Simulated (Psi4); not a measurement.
**CAM-B3LYP/def2-SVP (core potential) run of OsO4 (SMILES [O]=[Os](=[O])(=[O])=[O])**

What is the vertical singlet–triplet gap of OsO4 at CAM-B3LYP/def2-SVP (core potential)? 

The results are computed with Psi4 1.11.

3 further runs of the same task are left out: 1 that didn't finish, 2 set aside as unsound or not needed.

**What is known from experiment.**

OsO₄ is a tetrahedral molecule of formally d⁰ osmium(VIII) bound to four equivalent oxygen atoms, with an Os–O bond length of 1.712 Å in a compiled value from gas electron diffraction [4].

With no d electrons left on the metal in this formal picture, the outermost occupied orbitals are mainly O 2p. Synchrotron photoelectron spectroscopy of the vapour over solid OsO₄ at 297 K places the first band, A, from the 1t₁ orbital, at 12.37 eV [3]. Bands B and C follow at 13.14 and 13.54 eV, and band D, from 2a₁, at 14.67 eV [3]. B and C both arise from the 3t₂ orbital: they are the U′ and E″ components of the ²T₂ ion state, split by 0.40 eV through spin–orbit coupling [3]. A calculation without spin–orbit coupling gives a single 3t₂ ionisation, to be compared with a point between B and C that lies nearer B, because the U′ component is fourfold degenerate and E″ only twofold.

Compiled photoelectron values put the first ionisation at 12.3 eV [1] and 12.35 eV [2], and the next two at 13.1 and 13.5 eV [1]. These last two match bands B and C, and so should not be assigned to two different orbitals.

Deeper levels were measured on the same vapour with 80 eV photons, as ionisation energies against vacuum. A band centred at 30.85 eV is assigned mainly to O 2s, possibly broken up by many-body effects [3], so a single orbital energy may not represent it well. The sharp Os 4f₇/₂ and 4f₅/₂ peaks lie at 64.65 and 67.37 eV, a separation of 2.72 eV [3]. On either side of them are Os 5p₃/₂ at 58.80 eV and 5p₁/₂ at 71.98 eV, both broadened by Coster–Kronig decay [3].

Two compiled values describe the response of the whole molecule. The average dipole polarizability of the ground state is 8.17 × 10⁻²⁴ cm³ [6]; tetrahedral symmetry makes the tensor isotropic, so any diagonal component may be compared with it. The proton affinity is 676.9 kJ/mol [5], an enthalpy rather than a difference of electronic energies.

Sources

[1] a printed reference work, on electronic spectra of transition-metal halide and oxide molecules
[2] a printed reference work, on photoelectron spectra of gaseous metal halides and oxides
[3] "Photoionization Dynamics of the Tetraoxo Complexes OsO4 and RuO4" (2020, doi:10.1021/acs.inorgchem.0c00683)
[4] a printed reference work, on gas-phase molecular structures of inorganic molecules
[5] a printed reference work, on gas-phase proton affinities of small molecules
[6] a printed reference work, on average electric dipole polarizabilities of molecules

The runs below aren't set against these values.

### Step 1. Starting point

The species is OsO4 (5 atoms), meant as a singlet with charge 0. As SMILES, `[O]=[Os](=[O])(=[O])=[O]`. Geometry: relaxed at PBE0-D4/def2-TZVP.

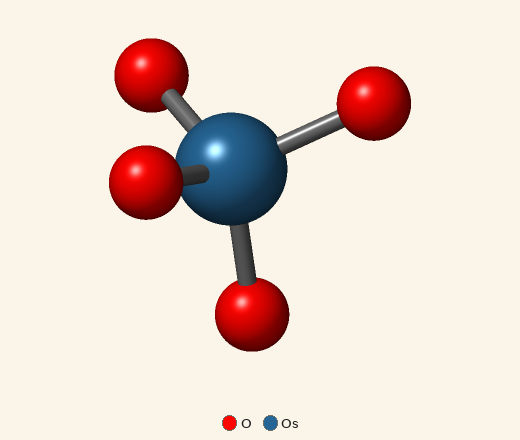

Viewed from a chosen angle; oxygen red, osmium blue.

### Step 2. Energy and gradient at CAM-B3LYP/def2-SVP (core potential)

The input, calc.py:

```python
import psi4

psi4.set_memory(2200000000)
psi4.set_num_threads(1)
psi4.core.set_output_file('output.dat', False)

m = psi4.geometry("""
0 1
O     -0.891820    -0.135090     1.429830
Os     0.000000     0.000000     0.000000
O      1.432030    -0.887020     0.143110
O     -0.909910    -0.603230    -1.290800
O      0.369690     1.625340    -0.282130
symmetry c1
no_reorient
no_com
""")

psi4.set_options({
    'basis': 'def2-SVP',
    'puream': True,
    'e_convergence': 1e-09,
    'd_convergence': 1e-08,
    'scf_type': 'pk',
    'dft_radial_points': 99,
    'dft_spherical_points': 590,
})

E, wfn = psi4.gradient('cam-b3lyp', return_wfn=True)
psi4.oeprop(wfn, 'DIPOLE', 'MAYER_INDICES', 'WIBERG_LOWDIN_INDICES', title='CAM-B3LYP')
print('gradient / Eh bohr^-1')
print(E.np.round(6))
print(f'energy = {wfn.energy():.10f} Eh')
```

Run with:

```bash
python calc.py
```

output.dat:

```text
[...]
    !!!  WARNING: ECP capability is in beta. Please check occupations closely.  !!!
[...]
  Running in c1 symmetry.
[...]
  Nuclear repulsion =  233.872237542122008
[...]
  Multiplicity = 1
[...]
  Nalpha       = 24
  Nbeta        = 24
[...]
    Number of basis functions: 88
[...]
 WARNING: Atomic UHF is not converging! Try casting from a smaller basis or call Rob at CCMST.
   -------------------------
[...]
   @RKS iter   1:  -389.53523699268476    3.78410e-01   2.28210e-02 ADIIS/DIIS
[...]
   @RKS iter  15:  -391.17263589022559   -2.33058e-12   5.35313e-09 DIIS
[...]
    Orbital Energies [Eh]
    ---------------------
    Doubly Occupied:
       1A    -19.304840     2A    -19.304713     3A    -19.304713
       4A    -19.304712     5A     -3.811688     6A     -2.237933
       7A     -2.237932     8A     -2.237932     9A     -1.104293
      10A     -1.076918    11A     -1.076917    12A     -1.076917
      13A     -0.630984    14A     -0.630984    15A     -0.616116
      16A     -0.616116    17A     -0.616115    18A     -0.518065
      19A     -0.462431    20A     -0.462431    21A     -0.462431
      22A     -0.439168    23A     -0.439167    24A     -0.439167
[...]
  @RKS Final Energy:  -391.17263589022559
   => Energetics <=
    Nuclear Repulsion Energy =            233.8722375421220079
    One-Electron Energy =               -1031.6103123685218179
    Two-Electron Energy =                 438.4057054968959051
    DFT Exchange-Correlation Energy =     -31.8402665607216591
    Empirical Dispersion Energy =           0.0000000000000000
    VV10 Nonlocal Energy =                  0.0000000000000000
    Total Energy =                       -391.1726358902255924
[...]
  -Total Gradient:
     Atom            X                  Y                   Z
    ------   -----------------  -----------------  -----------------
       1        0.000295757589     0.000056486735    -0.000451369507
       2        0.000002022797    -0.000003370185    -0.000004933344
       3       -0.000458714748     0.000298466497    -0.000043358474
       4        0.000293361737     0.000192741188     0.000419569051
       5       -0.000133348713    -0.000526488531     0.000066724705
[...]
 Multipole Moments:
 ------------------------------------------------------------------------------------
     Multipole            Electronic (a.u.)      Nuclear  (a.u.)        Total (a.u.)
 ------------------------------------------------------------------------------------
 L = 1.  Multiply by 2.5417464519 to convert [e a0] to [Debye]
 Dipole X            :          0.0001564           -0.0001512            0.0000053
 Dipole Y            :         -0.0000016            0.0000000           -0.0000016
 Dipole Z            :         -0.0001641            0.0001512           -0.0000129
 Magnitude           :                                                    0.0000141
[...]
```

The script printed:

```text
gradient / Eh bohr^-1
[[ 2.96e-04  5.60e-05 -4.51e-04]
 [ 2.00e-06 -3.00e-06 -5.00e-06]
 [-4.59e-04  2.98e-04 -4.30e-05]
 [ 2.93e-04  1.93e-04  4.20e-04]
 [-1.33e-04 -5.26e-04  6.70e-05]]
energy = -391.1726358902 Eh
```

Run time: 40 s. Hardware: 1 thread of Intel Xeon Platinum 8259CL at 2.50GHz (Skylake/Cascade Lake), shared host; peak memory 0.96 GiB.

### Step 3. The triplet: a single-point energy at UCAM-B3LYP/def2-SVP (core potential)

The input, job.json:

```json
{
 "schema_name": "qcschema_input",
 "schema_version": 1,
 "molecule": {
  "schema_name": "qcschema_molecule",
  "schema_version": 2,
  "symbols": ["O", "Os", "O", "O", "O"],
  "geometry": [-1.68529555, -0.2552831, 2.7019871, 0.0, 0.0, 0.0, 2.7061445, -1.67622487, 0.27043871, -1.7194807, -1.13993949, -2.43925848, 0.69861285, 3.07144746, -0.53314843],
  "molecular_charge": 0,
  "molecular_multiplicity": 3,
  "fix_symmetry": "c1"
 },
 "driver": "energy",
 "model": {
  "method": "cam-b3lyp",
  "basis": "def2-SVP"
 },
 "keywords": {
  "reference": "uks",
  "puream": true,
  "e_convergence": 1e-09,
  "d_convergence": 1e-08,
  "scf_type": "pk",
  "dft_radial_points": 99,
  "dft_spherical_points": 590,
  "maxiter": 100,
  "scf_properties": ["DIPOLE", "MULLIKEN_CHARGES", "WIBERG_LOWDIN_INDICES"]
 }
}
```

Run with:

```bash
psi4 --qcschema job.json -n 1 --memory 2200MB
```

stdout:

```text
[...]
    !!!  WARNING: ECP capability is in beta. Please check occupations closely.  !!!
[...]
  Running in c1 symmetry.
[...]
  Nuclear repulsion =  233.872237749344265
[...]
  Multiplicity = 3
[...]
  Nalpha       = 25
  Nbeta        = 23
[...]
    Number of basis functions: 88
[...]
   @UKS iter   1:  -389.84938949972559    5.79079e-02   1.93502e-02 DIIS/ADIIS
[...]
   @UKS iter  48:  -391.04648786116815   -2.92744e-11   8.62194e-09 DIIS
[...]
   @S^2 Observed:                2.022534295E+00
[...]
    Orbital Energies [Eh]
    ---------------------
    Alpha Occupied:
       1A    -19.336968     2A    -19.336897     3A    -19.278553
       4A    -19.278484     5A     -3.764264     6A     -2.203646
       7A     -2.199116     8A     -2.193972     9A     -1.136325
      10A     -1.117970    11A     -1.064270    12A     -1.052006
      13A     -0.661980    14A     -0.623810    15A     -0.618646
      16A     -0.611523    17A     -0.598670    18A     -0.543048
      19A     -0.522729    20A     -0.481167    21A     -0.475688
      22A     -0.446844    23A     -0.443898    24A     -0.436893
      25A     -0.301866
    Alpha Virtual:
[...]
  @UKS Final Energy:  -391.04648786116815
   => Energetics <=
    Nuclear Repulsion Energy =            233.8722377493442650
    One-Electron Energy =               -1032.0358490876062660
    Two-Electron Energy =                 439.0385573632076444
    DFT Exchange-Correlation Energy =     -31.9214338861138529
    Empirical Dispersion Energy =           0.0000000000000000
    VV10 Nonlocal Energy =                  0.0000000000000000
    Total Energy =                       -391.0464878611681456
[...]
 Multipole Moments:
 ------------------------------------------------------------------------------------
     Multipole            Electronic (a.u.)      Nuclear  (a.u.)        Total (a.u.)
 ------------------------------------------------------------------------------------
 L = 1.  Multiply by 2.5417464519 to convert [e a0] to [Debye]
 Dipole X            :          0.1353577           -0.0000945            0.1352632
 Dipole Y            :         -0.2559370            0.0000000           -0.2559370
 Dipole Z            :          0.3937646            0.0000945            0.3938591
 Magnitude           :                                                    0.4887994
[...]
  Mulliken Charges: (a.u.)
   Center  Symbol    Alpha    Beta     Spin     Total
       1     O     4.48289  3.75975  0.72313 -0.24264
       2    OS     7.57983  7.21816  0.36167  1.20202
       3     O     4.48288  3.75976  0.72312 -0.24264
       4     O     4.22720  4.13116  0.09604 -0.35836
       5     O     4.22720  4.13117  0.09604 -0.35837
   Total alpha = 25.00000, Total beta = 23.00000, Total charge = -0.00000
  Wiberg Bond Indices using Orthogonal Lowdin Orbitals:
  Total Bond Index:
[...]
```

The result, in JSON:

```text
{
 "driver": "energy",
 "model": {
  "method": "cam-b3lyp",
  "basis": "def2-SVP"
 },
 "success": true,
 "return_result": -391.04648786116815,
 "properties": {
  "calcinfo_nbasis": 88,
  "calcinfo_nmo": 88,
  "calcinfo_nalpha": 25,
  "calcinfo_nbeta": 23,
  "calcinfo_natom": 5,
  "nuclear_repulsion_energy": 233.87223774934427,
  "return_energy": -391.04648786116815,
  "scf_one_electron_energy": -1032.0358490876063,
  "scf_two_electron_energy": 439.03855736320764,
  "scf_xc_energy": -31.921433886113853,
  "scf_dipole_moment": [0.13526319429636224, -0.255937016527919, 0.39385912510288756],
  "scf_total_energy": -391.04648786116815,
  "scf_iterations": 48
 }
}
```

Wall time 90 s (1 thread of Intel Xeon Platinum 8259CL at 2.50GHz (Skylake/Cascade Lake), shared host); peak memory 0.96 GiB.

### Step 4. Summary of results

At CAM-B3LYP/def2-SVP (core potential):

| quantity | value |
| --- | --- |
| singlet: total energy | -391.17264 Eh |
| singlet: dipole moment | 0.00 D |
| singlet: HOMO energy | -11.95 eV |
| singlet: LUMO energy | -3.16 eV |
| singlet: HOMO–LUMO gap | 8.79 eV |
| singlet: largest force on an atom | 0.028 eV/Å |
| triplet: total energy | -391.04649 Eh |
| triplet: dipole moment | 1.24 D |
| triplet: HOMO energy (highest over α and β) | -8.21 eV |
| triplet: LUMO energy (lowest over α and β) | -6.34 eV |
| triplet: ⟨S²⟩ | 2.023 |
| vertical energy of the triplet above the singlet | 3.433 eV |

At this shape the triplet lies 3.43 eV (331 kJ/mol) above the singlet. Mulliken charges (triplet) run from -0.36 on O5 to +1.20 on Os2.
